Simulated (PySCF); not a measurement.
# GeCl₄: a look at the electrons, part 2 of 4

For GeCl₄, the scripts below see where an electron leaves and enters, compute its lowest excited states, localise its valence orbitals, analyse its density (charges, bond critical points, surface potential) and pull one bond apart with RHF, UHF and CASSCF.

PySCF 2.14.0; Gaussian basis, gas phase.

## Step 4: Excited states (PBE0/aug-cc-pvdz)

Input file input.py:

```python
import numpy as np
from pyscf import gto, scf, dft, tdscf
from pyscf.scf import atom_ks, atom_hf
from scipy.linalg import block_diag

def solve(mol, dm0=None, hcore=None):
    mf = (dft.UKS if mol.spin else dft.RKS)(mol, xc='pbe0')
    mf.grids.level = 3
    mf = mf.density_fit(auxbasis='def2-universal-jkfit')
    mf.conv_tol, mf.max_cycle = 1e-8, 80
    if hcore is not None:
        mf.get_hcore = lambda *args: hcore
    mf.kernel(dm0)
    if not mf.converged:
        mf = mf.newton().run(mf.mo_coeff, mf.mo_occ, max_cycle=30)
    assert mf.converged, 'SCF not converged'
    return mf

mol = gto.M(atom='''
Cl     1.22826     0.67457     1.60045
Ge    -0.00022     0.00027     0.00032
Cl     1.22873    -0.67433    -1.60059
Cl    -1.22801    -1.60119     0.67410
Cl    -1.22857     1.60045    -0.67456
''', basis='aug-cc-pvdz', charge=0, spin=0, verbose=4)
mf = solve(mol)
td = mf.TDA()
td.nstates, td.singlet, td.conv_tol = 5, True, 1e-5
td.kernel()
td.analyze()
x, y = np.array([p[0] for p in td.xy]), np.array([p[1] + 0 * p[0] for p in td.xy])
f, mu = td.oscillator_strength(), td.transition_dipole()
nto = [td.get_nto(state=i + 1, verbose=4) for i in range(len(td.e))]
# spherically averaged free atoms, for the promolecule
atm = atom_ks.get_atm_nrks(mol, xc='pbe0')
pro = block_diag(*[(atm[a[0]][2] * atm[a[0]][3]) @ atm[a[0]][2].T for a in mol._atom])
np.savez('result.npz', e=td.e, f=f, ok=td.converged, w=[n[0] for n in nto], nto=[n[1] for n in nto], x=x, y=y, c=mf.mo_coeff, occ=mf.mo_occ, eps=mf.mo_energy, pro=pro, mu=mu)
```

Started as:

```
OMP_NUM_THREADS=1 python input.py
```

The program printed:

```text
[ENV] PYSCF_TMPDIR <dir>
[ENV] PYSCF_MAX_MEMORY 1650
[INPUT] verbose = 4
[INPUT] num. atoms = 5
[INPUT] num. electrons = 100
[INPUT] charge = 0
[INPUT] spin (= nelec alpha-beta = 2S) = 0
[INPUT] symmetry False subgroup None
[INPUT] Mole.unit = angstrom
[INPUT] Symbol           X                Y                Z      unit          X                Y                Z       unit  Magmom
[INPUT]  1 Cl     1.228260000000   0.674570000000   1.600450000000 AA    2.321075009758   1.274752551848   3.024412176060 Bohr   0.0
[INPUT]  2 Ge    -0.000220000000   0.000270000000   0.000320000000 AA   -0.000415739747   0.000510226054   0.000604712360 Bohr   0.0
[INPUT]  3 Cl     1.228730000000  -0.674330000000  -1.600590000000 AA    2.321963181037  -1.274299017578  -3.024676737718 Bohr   0.0
[INPUT]  4 Cl    -1.228010000000  -1.601190000000   0.674100000000 AA   -2.320602578227  -3.025810573392   1.273864380569 Bohr   0.0
[INPUT]  5 Cl    -1.228570000000   1.600450000000  -0.674560000000 AA   -2.321660824857   3.024412176060  -1.274733654587 Bohr   0.0

nuclear repulsion = 805.389842354805
number of shells = 41
number of NR pGTOs = 286
number of NR cGTOs = 144
basis = aug-cc-pvdz
ecp = {}

******** <class 'pyscf.df.df_jk.DFRKS'> ********
method = DFRKS
initial guess = minao
damping factor = 0
level_shift factor = 0
DIIS = <class 'pyscf.scf.diis.CDIIS'>
diis_start_cycle = 1
diis_space = 8
diis_damp = 0
SCF conv_tol = 1e-08
SCF conv_tol_grad = None
SCF max_cycles = 80
direct_scf = False
XC library pyscf.dft.libxc version 7.0.0
    S. Lehtola, C. Steigemann, M. J.T. Oliveira, and M. A.L. Marques.,  SoftwareX 7, 1–5 (2018)
XC functionals = pbe0
    C. Adamo and V. Barone.,  J. Chem. Phys. 110, 6158 (1999)
    M. Ernzerhof and G. E. Scuseria.,  J. Chem. Phys. 110, 5029 (1999)
radial grids:
    Treutler-Ahlrichs [JCP 102, 346 (1995); DOI:10.1063/1.469408] (M4) radial grids

becke partition: Becke, JCP 88, 2547 (1988); DOI:10.1063/1.454033
pruning grids: <function nwchem_prune at 0x78a323067600>
grids dens level: 3
symmetrized grids: False
atomic radii adjust function: <function treutler_atomic_radii_adjust at 0x78a323067ba0>
small_rho_cutoff = 0
Set gradient conv threshold to 0.0001
Initial guess from minao.
tot grids = 96160
******** <class 'pyscf.df.df.DF'> ********
auxbasis = def2-universal-jkfit
init E= -3917.04444468229
  HOMO = -0.371935537095657  LUMO = -0.111787485947385  gap/eV = 7.07899
cycle= 1 E= -3917.02705548641  delta_E= 0.0174  |g|= 0.541  |ddm|= 1.99
  HOMO = -0.350350699747089  LUMO = -0.135647202418323  gap/eV = 5.84238
cycle= 2 E= -3916.93260342745  delta_E= 0.0945  |g|= 0.802  |ddm|= 1.22
  HOMO = -0.351528714981808  LUMO = -0.0931974387265118  gap/eV = 7.02955
cycle= 3 E= -3917.10970133167  delta_E= -0.177  |g|= 0.0517  |ddm|= 0.727
  HOMO = -0.357708358567012  LUMO = -0.0979801133202935  gap/eV = 7.06757
cycle= 4 E= -3917.11039291122  delta_E= -0.000692  |g|= 0.0104  |ddm|= 0.0471
  HOMO = -0.356220296335363  LUMO = -0.0957175605267728  gap/eV = 7.08864
cycle= 5 E= -3917.1104261695  delta_E= -3.33e-05  |g|= 0.0015  |ddm|= 0.011
  HOMO = -0.356465395483983  LUMO = -0.0959527674049954  gap/eV = 7.08891
cycle= 6 E= -3917.11042668598  delta_E= -5.16e-07  |g|= 0.000229  |ddm|= 0.0019
  HOMO = -0.356451894624027  LUMO = -0.0959489155456701  gap/eV = 7.08865
cycle= 7 E= -3917.11042670289  delta_E= -1.69e-08  |g|= 7.86e-06  |ddm|= 0.000273
  HOMO = -0.356451732116561  LUMO = -0.095948629726375  gap/eV = 7.08865
cycle= 8 E= -3917.11042670291  delta_E= -2.82e-11  |g|= 3.14e-06  |ddm|= 1.54e-05
  HOMO = -0.35645227334764  LUMO = -0.0959489044057567  gap/eV = 7.08866
Extra cycle  E= -3917.11042670292  delta_E= -9.09e-12  |g|= 3.63e-06  |ddm|= 7.34e-06
converged SCF energy = -3917.11042670292

******** <class 'pyscf.tdscf.rks.TDA'> for <class 'pyscf.df.df_jk.DFRKS'> ********
nstates = 5 singlet
deg_eia_thresh = 1.000e-03
wfnsym = None
conv_tol = 1e-05
eigh lindep = 1e-12
eigh level_shift = 0
eigh max_cycle = 100

Excitation energies (eV)
[5.70332623 5.7038542  5.70526876 6.40489012 6.4053732 ]

** Singlet excitation energies and oscillator strengths **
Excited State   1:      5.70333 eV    217.39 nm  f=0.0000
      50 -> 51        0.70227
Excited State   2:      5.70385 eV    217.37 nm  f=0.0000
      49 -> 51        0.70224
Excited State   3:      5.70527 eV    217.32 nm  f=0.0000
      48 -> 51       -0.70326
Excited State   4:      6.40489 eV    193.58 nm  f=0.0701
      45 -> 51        0.23411
      46 -> 51       -0.48146
      47 -> 51       -0.43762
Excited State   5:      6.40537 eV    193.56 nm  f=0.0701
      45 -> 51        0.64797
      46 -> 51        0.21360
      47 -> 51        0.11154

** Transition electric dipole moments (AU) **
state          X           Y           Z        Dip. S.      Osc.
  1         0.0009      0.0010     -0.0004      0.0000      0.0000
  2        -0.0009      0.0002     -0.0008      0.0000      0.0000
  3        -0.0004      0.0004     -0.0005      0.0000      0.0000
  4        -0.4141     -0.0823     -0.5178      0.4464      0.0701
  5        -0.0333      0.6630     -0.0787      0.4469      0.0701

** Transition velocity dipole moments (imaginary part, AU) **
state          X           Y           Z        Dip. S.      Osc.
  1         0.0002      0.0002     -0.0001      0.0000      0.0000
  2        -0.0002      0.0000     -0.0002      0.0000      0.0000
  3        -0.0001      0.0001     -0.0001      0.0000      0.0000
  4        -0.0862     -0.0171     -0.1077      0.0193      0.0547
  5        -0.0069      0.1379     -0.0164      0.0193      0.0547

** Transition magnetic dipole moments (imaginary part, AU) **
state          X           Y           Z
  1         0.0758     -0.0289      0.0761
  2         0.0364      0.1049      0.0035
  3         0.0725     -0.0224     -0.0810
  4         0.0000      0.0003     -0.0001
  5         0.0001     -0.0000      0.0002
State 1: 5.70333 eV  NTO largest component 0.9914364748907757
    occ-NTO: 0.998542 (MO #50)
    vir-NTO: 0.998896 (MO #51)
State 2: 5.70385 eV  NTO largest component 0.9912267348804784
    occ-NTO: 0.998502 (MO #49)
    vir-NTO: 0.999003 (MO #51)
State 3: 5.70527 eV  NTO largest component 0.991652776837492
    occ-NTO: 0.999940 (MO #48)
    vir-NTO: 0.998791 (MO #51)
State 4: 6.40489 eV  NTO largest component 0.9801452039607349
    occ-NTO: -0.334864 (MO #45) + 0.691090 (MO #46) + 0.627992 (MO #47)
    vir-NTO: 0.995739 (MO #51)
State 5: 6.40537 eV  NTO largest component 0.9773984069272017
    occ-NTO: 0.930209 (MO #45) + 0.305742 (MO #46)
    vir-NTO: 0.997117 (MO #51)
Spherically averaged atomic KS for {'Cl', 'Ge'}

******** <class 'pyscf.scf.atom_ks.AtomSphAverageRKS'> ********
method = AtomSphAverageRKS
initial guess = vsap
damping factor = 0
level_shift factor = 0
diis_start_cycle = 1
diis_space = 12
SCF conv_tol = 1e-09
SCF conv_tol_grad = None
SCF max_cycles = 50
direct_scf = True
direct_scf_tol = 1e-13
XC library pyscf.dft.libxc version 7.0.0
    S. Lehtola, C. Steigemann, M. J.T. Oliveira, and M. A.L. Marques.,  SoftwareX 7, 1–5 (2018)
XC functionals = pbe0
    C. Adamo and V. Barone.,  J. Chem. Phys. 110, 6158 (1999)
    M. Ernzerhof and G. E. Scuseria.,  J. Chem. Phys. 110, 5029 (1999)
radial grids:
    Treutler-Ahlrichs [JCP 102, 346 (1995); DOI:10.1063/1.469408] (M4) radial grids

becke partition: Becke, JCP 88, 2547 (1988); DOI:10.1063/1.454033
pruning grids: <function nwchem_prune at 0x78a323067600>
grids dens level: 3
symmetrized grids: False
atomic radii adjust function: <function treutler_atomic_radii_adjust at 0x78a323067ba0>
User specified grid scheme (100, 434)
small_rho_cutoff = 0
Set gradient conv threshold to 3.16228e-05
tot grids = 23744
init E= 345.456756761534
cycle= 1 E= 345.454603441827  delta_E= -0.00215  |g|=    0  |ddm|= 0.115
cycle= 2 E= 345.454382645062  delta_E= -0.000221  |g|=    0  |ddm|= 0.0631
cycle= 3 E= 345.454245163485  delta_E= -0.000137  |g|=    0  |ddm|= 0.0304
cycle= 4 E= 345.454237544454  delta_E= -7.62e-06  |g|=    0  |ddm|= 0.0114
cycle= 5 E= 345.45423269665  delta_E= -4.85e-06  |g|=    0  |ddm|= 0.00568
cycle= 6 E= 345.454232448217  delta_E= -2.48e-07  |g|=    0  |ddm|= 0.00205
cycle= 7 E= 345.454232290366  delta_E= -1.58e-07  |g|=    0  |ddm|= 0.00103
cycle= 8 E= 345.454232282272  delta_E= -8.09e-09  |g|=    0  |ddm|= 0.00037
cycle= 9 E= 345.454232277131  delta_E= -5.14e-09  |g|=    0  |ddm|= 0.000185
cycle= 10 E= 345.454232276868  delta_E= -2.64e-10  |g|=    0  |ddm|= 6.68e-05
Extra cycle  E= 345.45423227676  delta_E= -1.07e-10  |g|=    0  |ddm|= 4.27e-05
Atomic HF for atom  Cl  converged. SCF energy = 345.45423227676

******** <class 'pyscf.scf.atom_ks.AtomSphAverageRKS'> ********
method = AtomSphAverageRKS
initial guess = vsap
damping factor = 0
level_shift factor = 0
diis_start_cycle = 1
diis_space = 12
SCF conv_tol = 1e-09
SCF conv_tol_grad = None
SCF max_cycles = 50
direct_scf = True
direct_scf_tol = 1e-13
XC library pyscf.dft.libxc version 7.0.0
    S. Lehtola, C. Steigemann, M. J.T. Oliveira, and M. A.L. Marques.,  SoftwareX 7, 1–5 (2018)
XC functionals = pbe0
    C. Adamo and V. Barone.,  J. Chem. Phys. 110, 6158 (1999)
    M. Ernzerhof and G. E. Scuseria.,  J. Chem. Phys. 110, 5029 (1999)
radial grids:
    Treutler-Ahlrichs [JCP 102, 346 (1995); DOI:10.1063/1.469408] (M4) radial grids

becke partition: Becke, JCP 88, 2547 (1988); DOI:10.1063/1.454033
pruning grids: <function nwchem_prune at 0x78a323067600>
grids dens level: 3
symmetrized grids: False
atomic radii adjust function: <function treutler_atomic_radii_adjust at 0x78a323067ba0>
User specified grid scheme (100, 434)
small_rho_cutoff = 0
Set gradient conv threshold to 3.16228e-05
tot grids = 22928
init E= -1271.1474598083
cycle= 1 E= -1271.16048336697  delta_E= -0.013  |g|=    0  |ddm|= 0.281
cycle= 2 E= -1271.16254430339  delta_E= -0.00206  |g|=    0  |ddm|= 0.184
cycle= 3 E= -1271.16337666422  delta_E= -0.000832  |g|=    0  |ddm|= 0.0952
cycle= 4 E= -1271.16348545994  delta_E= -0.000109  |g|=    0  |ddm|= 0.0463
cycle= 5 E= -1271.16353814201  delta_E= -5.27e-05  |g|=    0  |ddm|= 0.023
cycle= 6 E= -1271.16354264785  delta_E= -4.51e-06  |g|=    0  |ddm|= 0.00941
cycle= 7 E= -1271.16354481783  delta_E= -2.17e-06  |g|=    0  |ddm|= 0.00469
cycle= 8 E= -1271.16354500383  delta_E= -1.86e-07  |g|=    0  |ddm|= 0.00191
cycle= 9 E= -1271.1635450933  delta_E= -8.95e-08  |g|=    0  |ddm|= 0.000954
cycle= 10 E= -1271.16354510098  delta_E= -7.68e-09  |g|=    0  |ddm|= 0.000388
cycle= 11 E= -1271.16354510466  delta_E= -3.69e-09  |g|=    0  |ddm|= 0.000194
cycle= 12 E= -1271.16354510511  delta_E= -4.45e-10  |g|=    0  |ddm|= 3.42e-05
Extra cycle  E= -1271.16354510514  delta_E= -2.73e-11  |g|=    0  |ddm|= 2.42e-05
Atomic HF for atom  Ge  converged. SCF energy = -1271.16354510514
```

Run time: 2.3 min. Hardware: 1 thread of Intel Xeon Platinum 8488C (Sapphire Rapids), shared host; peak memory 0.76 GiB.

## Step 5: Post-processing

TDA singlet states:

```tsv
state	energy (eV)	f	leading pair's weight
S1	5.70	0.000	0.99
S2	5.70	0.000	0.99
S3	5.71	0.000	0.99
S4	6.41	0.070	0.98
S5	6.41	0.070	0.98
```

## Step 6: Localised orbitals (B3LYP/def2-tzvp)

Input file input.py:

```python
import numpy as np
from pyscf import gto, scf, dft, lo
from pyscf.data.elements import chemcore

def solve(mol, dm0=None, hcore=None):
    mf = (dft.UKS if mol.spin else dft.RKS)(mol, xc='b3lyp')
    mf.grids.level = 3
    mf = mf.density_fit(auxbasis='def2-universal-jkfit')
    mf.conv_tol, mf.max_cycle = 1e-8, 80
    if hcore is not None:
        mf.get_hcore = lambda *args: hcore
    mf.kernel(dm0)
    if not mf.converged:
        mf = mf.newton().run(mf.mo_coeff, mf.mo_occ, max_cycle=30)
    assert mf.converged, 'SCF not converged'
    return mf

mol = gto.M(atom='''
Cl     1.22826     0.67457     1.60045
Ge    -0.00022     0.00027     0.00032
Cl     1.22873    -0.67433    -1.60059
Cl    -1.22801    -1.60119     0.67410
Cl    -1.22857     1.60045    -0.67456
''', basis='def2-tzvp', charge=0, spin=0, verbose=4)
mf = solve(mol)
occ_all = mf.mo_coeff[:, mf.mo_occ > 0]
occ = occ_all[:, chemcore(mol):]
loc = lo.ibo.ibo(mol, occ, iaos=lo.iao.iao(mol, occ_all))
fock, s = mf.get_fock(), mf.get_ovlp()
ortho = lo.orth_ao(mol, 'meta_lowdin')
ortho = lo.vec_lowdin(lo.iao.iao(mol, occ_all), s)
labels = lo.iao.reference_mol(mol).ao_labels(fmt=None)
vir = lo.vvo.livvo(mol, occ_all, mf.mo_coeff[:, mf.mo_occ == 0])
both = np.hstack([loc, vir])
p = (ortho.T @ s @ both) ** 2
pop = np.array([p[[l[0] == a for l in labels]].sum(0) for a in range(mol.natm)])
spd = np.array([[p[[l[0] == a and l[2][-1] == k for l in labels]].sum(0) for k in 'spd'] for a in range(mol.natm)])
eps = np.einsum('pi,pq,qi->i', both, fock, both)
for i in np.argsort(eps):
    top = np.argsort(-pop[:, i])[:3]
    print('%3d %s %9.4f Eh ' % (i + 1, 'occ' if i < loc.shape[1] else 'vir', eps[i]), '  '.join('%s%d %.3f' % (mol.atom_symbol(a), a + 1, pop[a, i]) for a in top))
np.savez('result.npz', c=both, nocc=loc.shape[1], pop=pop, spd=spd, eps=eps, e=mf.e_tot)
```

Started as:

```
OMP_NUM_THREADS=1 python input.py
```

The program printed:

```text
[ENV] PYSCF_TMPDIR <dir>
[ENV] PYSCF_MAX_MEMORY 1650
[INPUT] verbose = 4
[INPUT] num. atoms = 5
[INPUT] num. electrons = 100
[INPUT] charge = 0
[INPUT] spin (= nelec alpha-beta = 2S) = 0
[INPUT] symmetry False subgroup None
[INPUT] Mole.unit = angstrom
[INPUT] Symbol           X                Y                Z      unit          X                Y                Z       unit  Magmom
[INPUT]  1 Cl     1.228260000000   0.674570000000   1.600450000000 AA    2.321075009758   1.274752551848   3.024412176060 Bohr   0.0
[INPUT]  2 Ge    -0.000220000000   0.000270000000   0.000320000000 AA   -0.000415739747   0.000510226054   0.000604712360 Bohr   0.0
[INPUT]  3 Cl     1.228730000000  -0.674330000000  -1.600590000000 AA    2.321963181037  -1.274299017578  -3.024676737718 Bohr   0.0
[INPUT]  4 Cl    -1.228010000000  -1.601190000000   0.674100000000 AA   -2.320602578227  -3.025810573392   1.273864380569 Bohr   0.0
[INPUT]  5 Cl    -1.228570000000   1.600450000000  -0.674560000000 AA   -2.321660824857   3.024412176060  -1.274733654587 Bohr   0.0

nuclear repulsion = 805.389842354805
number of shells = 68
number of NR pGTOs = 352
number of NR cGTOs = 196
basis = def2-tzvp
ecp = {}

******** <class 'pyscf.df.df_jk.DFRKS'> ********
method = DFRKS
initial guess = minao
damping factor = 0
level_shift factor = 0
DIIS = <class 'pyscf.scf.diis.CDIIS'>
diis_start_cycle = 1
diis_space = 8
diis_damp = 0
SCF conv_tol = 1e-08
SCF conv_tol_grad = None
SCF max_cycles = 80
direct_scf = False
XC library pyscf.dft.libxc version 7.0.0
    S. Lehtola, C. Steigemann, M. J.T. Oliveira, and M. A.L. Marques.,  SoftwareX 7, 1–5 (2018)
XC functionals = b3lyp
    P. J. Stephens, F. J. Devlin, C. F. Chabalowski, and M. J. Frisch.,  J. Phys. Chem. 98, 11623 (1994)
radial grids:
    Treutler-Ahlrichs [JCP 102, 346 (1995); DOI:10.1063/1.469408] (M4) radial grids

becke partition: Becke, JCP 88, 2547 (1988); DOI:10.1063/1.454033
pruning grids: <function nwchem_prune at 0x7e8304a63600>
grids dens level: 3
symmetrized grids: False
atomic radii adjust function: <function treutler_atomic_radii_adjust at 0x7e8304a63ba0>
small_rho_cutoff = 0
Set gradient conv threshold to 0.0001
[... 1 set-up line as earlier in the session ...]
tot grids = 96160
******** <class 'pyscf.df.df.DF'> ********
auxbasis = def2-universal-jkfit
init E= -3917.99924428154
  HOMO = -0.362810334184702  LUMO = -0.109858309496346  gap/eV = 6.88318
cycle= 1 E= -3918.00400203426  delta_E= -0.00476  |g|= 0.962  |ddm|= 2.19
  HOMO = -0.333012661334517  LUMO = -0.143212196191968  gap/eV = 5.16473
cycle= 2 E= -3917.77496216683  delta_E= 0.229  |g|= 1.54  |ddm|= 1.55
  HOMO = -0.336383958560375  LUMO = -0.0908629920676312  gap/eV = 6.68097
cycle= 3 E= -3918.12975503706  delta_E= -0.355  |g|= 0.125  |ddm|= 1.03
  HOMO = -0.345271503539489  LUMO = -0.103213198230396  gap/eV = 6.58674
cycle= 4 E= -3918.13271205904  delta_E= -0.00296  |g|= 0.049  |ddm|= 0.121
  HOMO = -0.34419820399732  LUMO = -0.0991640987390596  gap/eV = 6.66772
cycle= 5 E= -3918.13338142547  delta_E= -0.000669  |g|= 0.00379  |ddm|= 0.0429
  HOMO = -0.343762269290847  LUMO = -0.0989170871687257  gap/eV = 6.66258
cycle= 6 E= -3918.13338491408  delta_E= -3.49e-06  |g|= 0.00159  |ddm|= 0.0047
  HOMO = -0.343916615464681  LUMO = -0.099030006299639  gap/eV = 6.66370
cycle= 7 E= -3918.1333852969  delta_E= -3.83e-07  |g|= 8.52e-05  |ddm|= 0.00126
  HOMO = -0.34391618584161  LUMO = -0.0990279440214579  gap/eV = 6.66375
cycle= 8 E= -3918.13338529851  delta_E= -1.61e-09  |g|= 1.28e-05  |ddm|= 5.83e-05
  HOMO = -0.343918230656643  LUMO = -0.0990318372276313  gap/eV = 6.66370
Extra cycle  E= -3918.13338529844  delta_E= 6.37e-11  |g|= 2.22e-05  |ddm|= 3.09e-05
converged SCF energy = -3918.13338529844
 Iterative localization: IB/P4/2x2, 10 iter; Final gradient 9.61e-09
 Iterative localization: IB/P4/2x2, 19 iter; Final gradient 5.60e-09
  5 occ   -1.3260 Eh  Ge2 1.000  Cl1 0.000  Cl5 0.000
  4 occ   -1.3260 Eh  Ge2 1.000  Cl1 0.000  Cl5 0.000
  1 occ   -1.3255 Eh  Ge2 1.000  Cl3 0.000  Cl4 0.000
  3 occ   -1.3255 Eh  Ge2 1.000  Cl4 0.000  Cl5 0.000
  2 occ   -1.3255 Eh  Ge2 1.000  Cl1 0.000  Cl5 0.000
  8 occ   -0.7103 Eh  Cl4 0.993  Ge2 0.005  Cl1 0.001
  6 occ   -0.7103 Eh  Cl5 0.993  Ge2 0.005  Cl1 0.001
  9 occ   -0.7102 Eh  Cl3 0.993  Ge2 0.005  Cl1 0.001
  7 occ   -0.7102 Eh  Cl1 0.993  Ge2 0.005  Cl5 0.001
 11 occ   -0.6113 Eh  Cl1 0.681  Ge2 0.312  Cl3 0.003
 10 occ   -0.6112 Eh  Cl5 0.681  Ge2 0.312  Cl4 0.003
 12 occ   -0.6111 Eh  Cl4 0.681  Ge2 0.312  Cl5 0.003
 13 occ   -0.6108 Eh  Cl3 0.681  Ge2 0.312  Cl4 0.003
 17 occ   -0.3638 Eh  Cl1 0.965  Ge2 0.029  Cl4 0.004
 16 occ   -0.3638 Eh  Cl1 0.965  Ge2 0.029  Cl5 0.004
 15 occ   -0.3638 Eh  Cl5 0.965  Ge2 0.029  Cl3 0.004
 19 occ   -0.3638 Eh  Cl5 0.965  Ge2 0.029  Cl1 0.003
 18 occ   -0.3637 Eh  Cl4 0.965  Ge2 0.029  Cl3 0.003
 14 occ   -0.3637 Eh  Cl4 0.965  Ge2 0.029  Cl5 0.004
 21 occ   -0.3636 Eh  Cl3 0.965  Ge2 0.029  Cl5 0.003
 20 occ   -0.3636 Eh  Cl3 0.965  Ge2 0.029  Cl1 0.004
 24 vir   -0.0837 Eh  Ge2 0.462  Cl5 0.141  Cl3 0.132
 23 vir    0.0535 Eh  Ge2 0.680  Cl3 0.166  Cl5 0.078
 22 vir    0.0536 Eh  Ge2 0.680  Cl4 0.166  Cl5 0.078
 25 vir    0.0537 Eh  Ge2 0.680  Cl1 0.166  Cl5 0.078
```

It took 15 s on 1 thread of Intel Xeon Platinum 8488C (Sapphire Rapids), shared host; peak memory 0.77 GiB.

## Step 7: What the saved matrices give

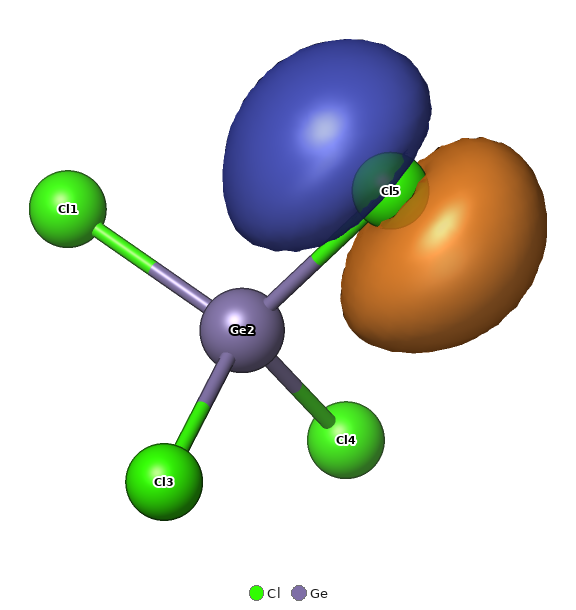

Intrinsic bond orbitals (IBO), occupied; each surface holds about 80 % of the orbital's density. Energies are diagonal elements of the Fock matrix.

What does this orbital represent?

Lone pair on Cl5 (p-type) (Cl5 96 %; −9.9 eV).

Intrinsic bond orbitals (IBO), occupied:

- d orbital on Ge2 (Ge2 100 %; −36.1 eV)
- d orbital on Ge2 (Ge2 100 %; −36.1 eV)
- d orbital on Ge2 (Ge2 100 %; −36.1 eV)
- d orbital on Ge2 (Ge2 100 %; −36.1 eV)
- d orbital on Ge2 (Ge2 100 %; −36.1 eV)
- lone pair on Cl4 (s-type) (Cl4 99 %; −19.3 eV)
- lone pair on Cl5 (s-type) (Cl5 99 %; −19.3 eV)
- lone pair on Cl3 (s-type) (Cl3 99 %; −19.3 eV)
- lone pair on Cl1 (s-type) (Cl1 99 %; −19.3 eV)
- σ bond Cl1–Ge2 (Cl1 68 %, Ge2 31 %; −16.6 eV)
- σ bond Cl5–Ge2 (Cl5 68 %, Ge2 31 %; −16.6 eV)
- σ bond Cl4–Ge2 (Cl4 68 %, Ge2 31 %; −16.6 eV)
- σ bond Cl3–Ge2 (Cl3 68 %, Ge2 31 %; −16.6 eV)
- lone pair on Cl1 (p-type) (Cl1 96 %; −9.9 eV)
- lone pair on Cl1 (p-type) (Cl1 96 %; −9.9 eV)
- lone pair on Cl5 (p-type) (Cl5 96 %; −9.9 eV)
- lone pair on Cl5 (p-type) (Cl5 96 %; −9.9 eV)
- lone pair on Cl4 (p-type) (Cl4 96 %; −9.9 eV)
- lone pair on Cl4 (p-type) (Cl4 96 %; −9.9 eV)
- lone pair on Cl3 (p-type) (Cl3 96 %; −9.9 eV)
- lone pair on Cl3 (p-type) (Cl3 96 %; −9.9 eV)

[end of part 2 of 4]
